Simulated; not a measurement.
# Sn: relaxation, part 2 of 2

Aim: relax Sn.

DFT PBE, scalar-relativistic, plane waves, PAW. The steps go on from the part before.

## Step 3: Full relaxation

input.yaml reads:

```yaml
crystal:
  lattice:
    - [0.0, 3.2456, 3.2456]
    - [3.2456, 0.0, 3.2456]
    - [3.2456, 3.2456, 0.0]
  atoms:
    - { symbol: Sn, position: [0.5, 0.5, 0.5] }
    - { symbol: Sn, position: [0.75, 0.75, 0.75] }
basis:
  ecutwfc: 420
kpoints:
  mp_grid: { grid: [12, 12, 12] }
hamiltonian:
  xc: pbe
scf:
  occupations: { method: gaussian, width: 0.1 }
output:
  forces: true
  stress: true
  eigenvalues: true
relax:
  adjacent_minimum: "off"
  f_tol: 0.005
  max_steps: 80
  cell: { stress_tol: 0.05 }
```

Started as:

```sh
dft run input.yaml --threads 4 --pin off --max-ram 12288MiB --backend cpu --events-out ev --progress --plain --runs-dir out
```

Log:

```text
Warning: RAYON_NUM_THREADS=4 ignored (pool sized by the plan → 4); use --threads N
Engine: dft, aarch64-unknown-linux-gnu
Pseudopotentials: kind: paw
Pseudopotential: Sn, paw, valence charge 14, recommended cutoff 420 eV (normal), Sn.paw
Functional definition: PBE
  parameter kappa = 0.804
  parameter beta = 0.06672455060314922
  exchange = pbe_x(kappa = kappa, mu = beta*pi^2/3)
  correlation = pbe_c(beta = beta)
Crystal: 2 atoms, lattice volume = 68.378 Å³
Basis set: ecut = 420 eV, 1363 PW (Γ), exchange–correlation on 64×64×64 points (8 copies of the dense FFT grid, shifted against one another)
Bands: 18, of which v1, the nominal top of the filled ones, is band 14 counted from 1 (13 counted from 0)
Symmetry: 48 space group operations
Space group: Fd-3m (ITA 227), of the structure as read, at distance tolerance 4.1e-5 Å
k-points: 72 of 1728
Non-local potential: Sn, projectors of the file, l = 0: 2, l = 1: 2, l = 2: 2, l = 3: 2
PAW form: soft (Blöchl's): semilocal exchange-correlation on the pseudo side does not see the compensation charge
PAW one-centre angular grid: Sn, 590 points (default); XC on 64 Gauss nodes
Initial density: superposition of atomic densities (neutral atoms: chi_scale 0, normalization atom), corrected by the library's trained network
Initial wavefunctions: pseudopotential atomic-orbital guess
Functional: x = pbe(κ = 0.804, μ = 0.2195149727645171), c = pbe(β = 0.06672455060314922)
SCF iter   1: F=—  HF=-12048.376639 eV  |F-HF|=—  |Δ(HF+E_count)|=         —  Δρ=7.08e-4  dr2=4.65e-4  ethr=1.77e-3  ⟨swp⟩=5.8  Hψ=6797  notcnv=0
preconditioner: auto → Kerker (q_TF=auto, 2.351 Å⁻¹)  [metal: Δε(μ)=0.044 eV  Ē_g=20.148 eV  σ=0.100 eV  W_gap=0.24  n_scr=14 (ndim 8)  ℏωp=23.8 eV  f_vac=0.094  D(μ)=0.20/eV (n_scr^D=0)]
SCF iter   2: F=—  HF=-12048.375588 eV  |F-HF|=—  |Δ(HF+E_count)|=   1.05e-3  Δρ=5.27e-4  dr2=4.07e-4  ethr=1.66e-6  ⟨swp⟩=2.0  Hψ=2887  notcnv=0
SCF iter   3: F=—  HF=-12048.375688 eV  |F-HF|=—  |Δ(HF+E_count)|=   9.95e-5  Δρ=3.14e-4  dr2=1.87e-4  ethr=1.45e-6  ⟨swp⟩=2.6  Hψ=2342  notcnv=0
SCF iter   4: F=—  HF=-12048.375802 eV  |F-HF|=—  |Δ(HF+E_count)|=   1.14e-4  Δρ=2.08e-4  dr2=4.03e-5  ethr=6.69e-7  ⟨swp⟩=3.0  Hψ=2314  notcnv=0
SCF iter   5: F=—  HF=-12048.375837 eV  |F-HF|=—  |Δ(HF+E_count)|=   3.58e-5  Δρ=1.33e-4  dr2=8.55e-6  ethr=1.44e-7  ⟨swp⟩=2.0  Hψ=1588  notcnv=0
SCF iter   6: F=—  HF=-12048.375835 eV  |F-HF|=—  |Δ(HF+E_count)|=   2.85e-6  Δρ=3.31e-5  dr2=6.16e-7  ethr=3.05e-8  ⟨swp⟩=2.0  Hψ=2239  notcnv=0
SCF iter   7: F=-12048.375834 eV  HF=-12048.375834 eV  |F-HF|=8.93e-10  |Δ(HF+E_count)|=   2.24e-7  Δρ=3.88e-6  dr2=9.58e-9  ethr=3.57e-10  ⟨swp⟩=4.0  Hψ=5523  notcnv=0
SCF 1 converged in 7 iterations: F = -12048.375834 eV  dr2 = 9.58e-9
relax step   1: F+E_penalty+E_count = -12048.37583438 eV  Δ(F+E_penalty+E_count) = +0.000e0 eV  max|allowed force component| = 1.156e-17 eV/Å  Δτ_max = 0.0000 Å  P = +3.205 GPa  Ω = 68.378 Å³  (7 SCF iters, dr2 threshold 1.00e-7 eV, accepted)
Crystal: 2 atoms, lattice volume = 76.473 Å³
Basis set: ecut = 420 eV, 1459 PW (Γ), exchange–correlation on 64×64×64 points (8 copies of the dense FFT grid, shifted against one another)
Initial density: handed on by an earlier stage of this run
Initial wavefunctions: those handed on with the density
iter 1 solved again at ethr=3.09e-5 eV; its pass at ethr=3.10e-3 eV (dr2=8.66e-3 eV) is discarded
SCF iter   1: F=—  HF=-12048.410827 eV  |F-HF|=—  |Δ(HF+E_count)|=         —  Δρ=3.16e-3  dr2=8.62e-3  ethr=3.09e-5  ⟨swp⟩=1.6  Hψ=9216  notcnv=0
preconditioner: auto → Kerker (q_TF=auto, 2.308 Å⁻¹)  [metal: Δε(μ)=0.011 eV  Ē_g=19.772 eV  σ=0.100 eV  W_gap=0.06  n_scr=14 (ndim 8)  ℏωp=22.5 eV  f_vac=0.141  D(μ)=0.26/eV (n_scr^D=0)]
SCF iter   2: F=—  HF=-12048.411509 eV  |F-HF|=—  |Δ(HF+E_count)|=   6.82e-4  Δρ=2.15e-3  dr2=4.95e-3  ethr=3.08e-5  ⟨swp⟩=1.0  Hψ=1296  notcnv=0
SCF iter   3: F=—  HF=-12048.412784 eV  |F-HF|=—  |Δ(HF+E_count)|=   1.28e-3  Δρ=5.47e-4  dr2=5.75e-4  ethr=1.77e-5  ⟨swp⟩=1.7  Hψ=1356  notcnv=0
SCF iter   4: F=—  HF=-12048.413356 eV  |F-HF|=—  |Δ(HF+E_count)|=   5.72e-4  Δρ=2.38e-4  dr2=8.81e-5  ethr=2.05e-6  ⟨swp⟩=2.0  Hψ=1584  notcnv=0
SCF iter   5: F=—  HF=-12048.413477 eV  |F-HF|=—  |Δ(HF+E_count)|=   1.21e-4  Δρ=6.01e-5  dr2=3.12e-6  ethr=3.15e-7  ⟨swp⟩=2.8  Hψ=2290  notcnv=0
SCF iter   6: F=-12048.413493 eV  HF=-12048.413492 eV  |F-HF|=7.19e-7  |Δ(HF+E_count)|=   1.44e-5  Δρ=1.14e-5  dr2=9.00e-8  ethr=7.14e-10  ⟨swp⟩=5.9  Hψ=6899  notcnv=0
SCF 2 converged in 6 iterations: F = -12048.413493 eV  dr2 = 9.00e-8
relax step   2: F+E_penalty+E_count = -12048.41349262 eV  Δ(F+E_penalty+E_count) = -3.766e-2 eV  max|allowed force component| = 3.701e-17 eV/Å  Δτ_max = 0.0000 Å  P = -1.193 GPa  Ω = 76.473 Å³  energy of the carried Pulay correction = -1.342e-3 eV  (6 SCF iters, dr2 threshold 2.00e-7 eV, accepted)
Crystal: 2 atoms, lattice volume = 74.093 Å³
iter 1 solved again at ethr=2.23e-6 eV; its pass at ethr=3.10e-3 eV (dr2=6.24e-4 eV) is discarded
SCF iter   1: F=—  HF=-12048.424188 eV  |F-HF|=—  |Δ(HF+E_count)|=         —  Δρ=8.68e-4  dr2=6.23e-4  ethr=2.23e-6  ⟨swp⟩=2.6  Hψ=8822  notcnv=0
preconditioner: auto → Kerker (q_TF=auto, 2.320 Å⁻¹)  [metal: Δε(μ)=0.050 eV  Ē_g=19.874 eV  σ=0.100 eV  W_gap=0.27  n_scr=14 (ndim 8)  ℏωp=22.8 eV  f_vac=0.100  D(μ)=0.26/eV (n_scr^D=0)]
SCF iter   2: F=—  HF=-12048.424216 eV  |F-HF|=—  |Δ(HF+E_count)|=   2.81e-5  Δρ=5.88e-4  dr2=3.52e-4  ethr=2.23e-6  ⟨swp⟩=1.0  Hψ=1296  notcnv=0
SCF iter   3: F=—  HF=-12048.424253 eV  |F-HF|=—  |Δ(HF+E_count)|=   3.65e-5  Δρ=1.44e-4  dr2=3.76e-5  ethr=1.26e-6  ⟨swp⟩=1.0  Hψ=1296  notcnv=0
SCF iter   4: F=—  HF=-12048.424276 eV  |F-HF|=—  |Δ(HF+E_count)|=   2.36e-5  Δρ=6.21e-5  dr2=5.78e-6  ethr=1.34e-7  ⟨swp⟩=2.0  Hψ=1576  notcnv=0
SCF iter   5: F=—  HF=-12048.424284 eV  |F-HF|=—  |Δ(HF+E_count)|=   7.21e-6  Δρ=1.58e-5  dr2=2.10e-7  ethr=2.06e-8  ⟨swp⟩=2.4  Hψ=2311  notcnv=0
SCF iter   6: F=-12048.424285 eV  HF=-12048.424284 eV  |F-HF|=5.08e-8  |Δ(HF+E_count)|=   9.36e-7  Δρ=3.08e-6  dr2=6.55e-9  ethr=7.14e-10  ⟨swp⟩=6.8  Hψ=5623  notcnv=0
SCF 3 converged in 6 iterations: F = -12048.424285 eV  dr2 = 6.55e-9
relax step   3: F+E_penalty+E_count = -12048.42428452 eV  Δ(F+E_penalty+E_count) = -1.079e-2 eV  max|allowed force component| = 1.850e-17 eV/Å  Δτ_max = 0.0000 Å  P = -0.178 GPa  Ω = 74.093 Å³  energy of the carried Pulay correction = -9.634e-4 eV  (6 SCF iters, dr2 threshold 2.00e-7 eV, accepted)
Crystal: 2 atoms, lattice volume = 73.729 Å³
iter 1 solved again at ethr=1.40e-7 eV; its pass at ethr=3.10e-3 eV (dr2=3.91e-5 eV) is discarded
SCF iter   1: F=—  HF=-12048.424552 eV  |F-HF|=—  |Δ(HF+E_count)|=         —  Δρ=1.39e-4  dr2=1.58e-5  ethr=1.40e-7  ⟨swp⟩=3.0  Hψ=7876  notcnv=0
preconditioner: auto → Kerker (q_TF=auto, 2.322 Å⁻¹)  [metal: Δε(μ)=0.061 eV  Ē_g=19.889 eV  σ=0.100 eV  W_gap=0.32  n_scr=14 (ndim 8)  ℏωp=22.9 eV  f_vac=0.109  D(μ)=0.26/eV (n_scr^D=0)]
SCF iter   2: F=—  HF=-12048.424551 eV  |F-HF|=—  |Δ(HF+E_count)|=   8.20e-7  Δρ=9.41e-5  dr2=9.02e-6  ethr=5.65e-8  ⟨swp⟩=1.0  Hψ=1296  notcnv=0
SCF iter   3: F=—  HF=-12048.424553 eV  |F-HF|=—  |Δ(HF+E_count)|=   1.77e-6  Δρ=2.44e-5  dr2=1.01e-6  ethr=3.22e-8  ⟨swp⟩=1.7  Hψ=1349  notcnv=0
SCF iter   4: F=—  HF=-12048.424553 eV  |F-HF|=—  |Δ(HF+E_count)|=   7.83e-7  Δρ=1.14e-5  dr2=2.05e-7  ethr=3.59e-9  ⟨swp⟩=2.0  Hψ=1606  notcnv=0
SCF iter   5: F=-12048.424554 eV  HF=-12048.424554 eV  |F-HF|=2.08e-8  |Δ(HF+E_count)|=   2.15e-7  Δρ=2.86e-6  dr2=7.05e-9  ethr=2.83e-10  ⟨swp⟩=6.2  Hψ=5842  notcnv=0
SCF 4 converged in 5 iterations: F = -12048.424554 eV  dr2 = 7.05e-9
relax step   4: F+E_penalty+E_count = -12048.42455352 eV  Δ(F+E_penalty+E_count) = -2.690e-4 eV  max|allowed force component| = 1.850e-17 eV/Å  Δτ_max = 0.0000 Å  P = -0.005 GPa  Ω = 73.729 Å³  energy of the carried Pulay correction = -9.042e-4 eV  (5 SCF iters, dr2 threshold 7.93e-8 eV, accepted)
Initial wavefunctions: pseudopotential atomic-orbital guess (no wavefunctions were taken with the density)
iter 1 solved again at ethr=3.15e-7 eV; its pass at ethr=3.10e-3 eV (dr2=8.81e-5 eV) is discarded
SCF iter   1: F=—  HF=-12048.425382 eV  |F-HF|=—  |Δ(HF+E_count)|=         —  Δρ=6.49e-5  dr2=5.38e-7  ethr=3.15e-7  ⟨swp⟩=2.8  Hψ=9751  notcnv=0
preconditioner: auto → Kerker (q_TF=auto, 2.322 Å⁻¹)  [metal: Δε(μ)=0.061 eV  Ē_g=19.889 eV  σ=0.100 eV  W_gap=0.32  n_scr=14 (ndim 8)  ℏωp=22.9 eV  f_vac=0.111  D(μ)=0.26/eV (n_scr^D=0)]
SCF iter   2: F=—  HF=-12048.425381 eV  |F-HF|=—  |Δ(HF+E_count)|=   1.40e-6  Δρ=3.16e-5  dr2=1.41e-7  ethr=1.92e-9  ⟨swp⟩=2.0  Hψ=2305  notcnv=0
SCF iter   3: F=—  HF=-12048.425381 eV  |F-HF|=—  |Δ(HF+E_count)|=   2.88e-7  Δρ=8.74e-6  dr2=2.26e-8  ethr=5.02e-10  ⟨swp⟩=3.0  Hψ=2310  notcnv=0
SCF iter   4: F=—  HF=-12048.425381 eV  |F-HF|=—  |Δ(HF+E_count)|=   1.96e-8  Δρ=1.00e-6  dr2=1.17e-9  ethr=8.07e-11  ⟨swp⟩=2.0  Hψ=1585  notcnv=0
SCF iter   5: F=—  HF=-12048.425381 eV  |F-HF|=—  |Δ(HF+E_count)|=   1.09e-9  Δρ=3.98e-7  dr2=2.24e-10  ethr=4.18e-12  ⟨swp⟩=2.0  Hψ=2306  notcnv=0
SCF iter   6: F=-12048.425381 eV  HF=-12048.425381 eV  |F-HF|=9.09e-12  |Δ(HF+E_count)|=  2.86e-10  Δρ=1.30e-7  dr2=1.15e-11  ethr=1.00e-12  ⟨swp⟩=4.9  Hψ=6519  notcnv=0
SCF 5 converged in 6 iterations: F = -12048.425381 eV  dr2 = 1.15e-11
relax step   5: F+E_penalty+E_count = -12048.42538082 eV  Δ(F+E_penalty+E_count) = -8.273e-4 eV  max|allowed force component| = 2.176e-17 eV/Å  Δτ_max = 0.0000 Å  P = -0.011 GPa  Ω = 73.729 Å³  stress off target by 1.13e-2 GPa  SCF on the basis re-selected at this cell (its energy is not comparable with the rows above)  (6 SCF iters)
basis re-selected at this cell: Δ(F+E_penalty+E_count) = -8.273e-4 eV, ΔP = -0.006 GPa vs the last step (what re-selecting the basis moved, of the pressure what is left beyond the Pulay correction that the steps carried, after the strain that the cell walked since its last selection, with what the two solves' SCF thresholds leave and, on support functions, any second-order correction that the steps lacked; it is no measure of the basis error at this ecutwfc). This SCF's stress stands 1.13e-2 GPa from its target on what of the cell is left free (relax.cell.stress_tol is 5.00e-2 GPa) and its largest allowed force component is 2.18e-17 eV/Å (relax.f_tol is 5.00e-3 eV/Å): within both
SCF converged after 6 iterations
Free energy (F): -12048.425381 eV
Harris-Foulkes:  -12048.425381 eV  (|F-HF|=9.09e-12)
Internal energy: -12048.424082 eV  (E = F + TS)
E sigma→0 (E₀):  -12048.424732 eV
Entropy (-TS):   -0.001298 eV (-0.649 meV/atom)
Fermi energy:    6.875256 eV
--- Per-component energies (eV) ---
  E_band       = -270.340281
  E_kinetic    = 372.984591
  E_local      = -2394.808140  (includes V_loc(G=0)·N_el)
  E_nonlocal   = -64.176447
  E_hartree    = 1360.324390
  E_xc         = -763.486304
  E_vxc        = -190.154385  (∫ρ·V_xc dr)
  E_paw        = -8275.210383  (= ΣΔE_a)
  E_vpaw       = -714.834498  (= ΣTr[D̂ρ^β])
  E_aug_tail   = -0.000001  (compensation charges beyond the density's cutoff)
  E_ewald      = -2284.051788
  E_smearing   = -0.001298  (= −TS)
  E_closure    = -0.000000  (closes the sum)
  Σ components = -12048.425381   (vs F -12048.425381, Δ=0.00e0)
--- Forces (eV/Å), atoms counted from 1 ---
  atom   1  Sn     0.00000000     0.00000000    -0.00000000
  atom   2  Sn     0.00000000     0.00000000     0.00000000
  max |Σ_I F_I| component: 2.12e-17 eV/Å
--- Stress (GPa, compression-positive) ---
       -0.011261       0.000000      -0.000000
       -0.000000      -0.011261      -0.000000
       -0.000000      -0.000000      -0.011261
  P = ⅓ Tr σ = -0.0113 GPa (-0.113 kbar)
--- Band table (eV; the first three rows and the last of 72) ---
  k-point 0: bands = ["-14.6526", "-14.6526", "-14.6526", "-14.6030", "-14.6030", "-14.3504", "-14.3504", "-14.3504", "-14.3490", "-14.3490", "-3.2183", "5.7481", "6.9851", "6.9851", "6.9851", "9.0464", "9.0464", "9.0464"]
  k-point 1: bands = ["-14.6570", "-14.6570", "-14.6512", "-14.5970", "-14.5970", "-14.3642", "-14.3642", "-14.3522", "-14.3363", "-14.3363", "-3.1561", "5.1010", "6.8604", "6.8604", "7.2468", "9.2096", "9.2096", "9.2877"]
  k-point 2: bands = ["-14.6656", "-14.6656", "-14.6471", "-14.5842", "-14.5842", "-14.3781", "-14.3781", "-14.3570", "-14.3250", "-14.3250", "-2.9723", "4.0102", "6.5895", "6.5895", "7.2810", "9.5631", "9.5631", "10.0534"]
  k-point 71: bands = ["-14.7086", "-14.7086", "-14.5363", "-14.5363", "-14.4810", "-14.4810", "-14.4457", "-14.4457", "-14.2767", "-14.2767", "-0.3230", "-0.3230", "4.1641", "4.1641", "10.0999", "10.0999", "10.9067", "10.9067"]
--- Relaxed structure (4 steps of the walk, 4 accepted, 1 SCFs on fresh bases) ---
  F+E_penalty+E_count = -12048.42538082 eV   max|allowed force component| = 2.176e-17 eV/Å   (the final SCF, on the basis selected at the relaxed cell)
  cell:  # Å, volume = 73.7289 Å³
    - [1.5859345463677716e-33, 3.328147937076767, 3.328147937076767]
    - [3.328147937076767, 4.7243652556213605e-33, 3.328147937076767]
    - [3.328147937076767, 3.328147937076767, 2.4314478419473644e-33]
  atoms:
    - { symbol: Sn, position: [0.49999999999999994, 0.49999999999999994, 0.49999999999999994] }
    - { symbol: Sn, position: [0.75, 0.75, 0.75] }
```

Wall time 7.7 s (4 threads of Arm Neoverse V1, shared host); peak memory 0.41 GiB.

The steps of the relaxation:

| step | E - E(step 1) (eV/cell) | largest force component (eV/Å) | pressure (GPa) | volume (Å³) |
| --- | --- | --- | --- | --- |
| 1 | 0.0000 | 0.0000 | 3.21 | 68.38 |
| 2 | -0.0377 | 0.0000 | -1.19 | 76.47 |
| 3 | -0.0485 | 0.0000 | -0.18 | 74.09 |
| 4 | -0.0487 | 0.0000 | -0.01 | 73.73 |
| 5 | -0.0495 | 0.0000 | -0.01 | 73.73 |

Step 1 is the start. Step 5 repeats the geometry before it on a plane-wave basis chosen anew for that cell, so its energy need not be comparable with the rows above.

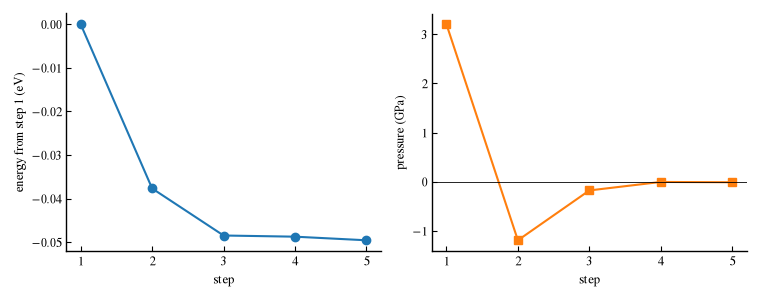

Energy and pressure along the relaxation.

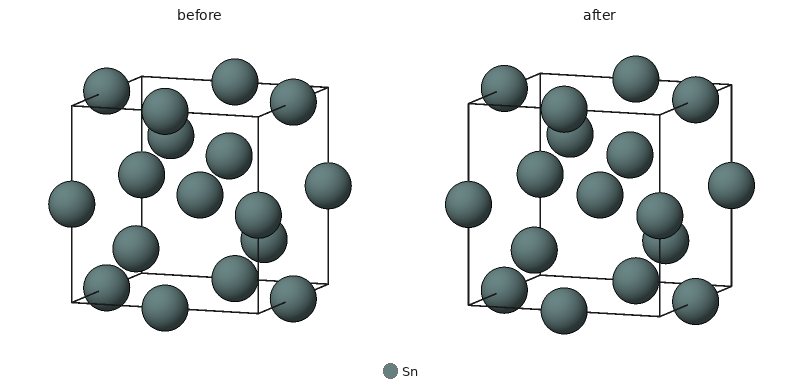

The structure before (left) and after (right) the relaxation, drawn at the same scale.

Lengths and angles in the start's conventional setting:

|  | before | after | change |
| --- | --- | --- | --- |
| a (Å) | 6.491 | 6.656 | +2.5 % |
| b (Å) | 6.491 | 6.656 | +2.5 % |
| c (Å) | 6.491 | 6.656 | +2.5 % |
| volume (Å³/atom) | 34.19 | 36.86 | +7.8 % |
| shortest distance (Å) | 2.811 | 2.882 | +2.5 % |
| space group (0.01 Å) | Fd-3m | Fd-3m | same |

Forces and stress were held to the start's 48 operations: a distortion of lower symmetry was not tested.

## Step 4: Outcome

What follows sums up all 2 parts. Changes of volume or cell count from the first structure of part 1.

| quantity | value |
| --- | --- |
| relaxed cell (conventional) | a = 6.656 Å, b = 6.656 Å, c = 6.656 Å, α = 90.00°, β = 90.00°, γ = 90.00° |
| space group (0.01 Å) | Fd-3m (No. 227) |
| volume | 36.86 Å³/atom |
| gap on the mesh | none (metal) |

**Reading.** The relaxed volume is 7.8 % larger than at the start. Measured lattice constant a of Sn: 6.489 Å (quoted in “Unusual Valence State in the Antiperovskites Sr3SnO and Sr3PbO Revealed by X-ray Photoelectron Spectroscopy”, 2019, arxiv:1909.12270). This calculation gives 6.656 Å (+2.6 %). That is the cell relaxed with PBE, without thermal expansion or zero-point motion.
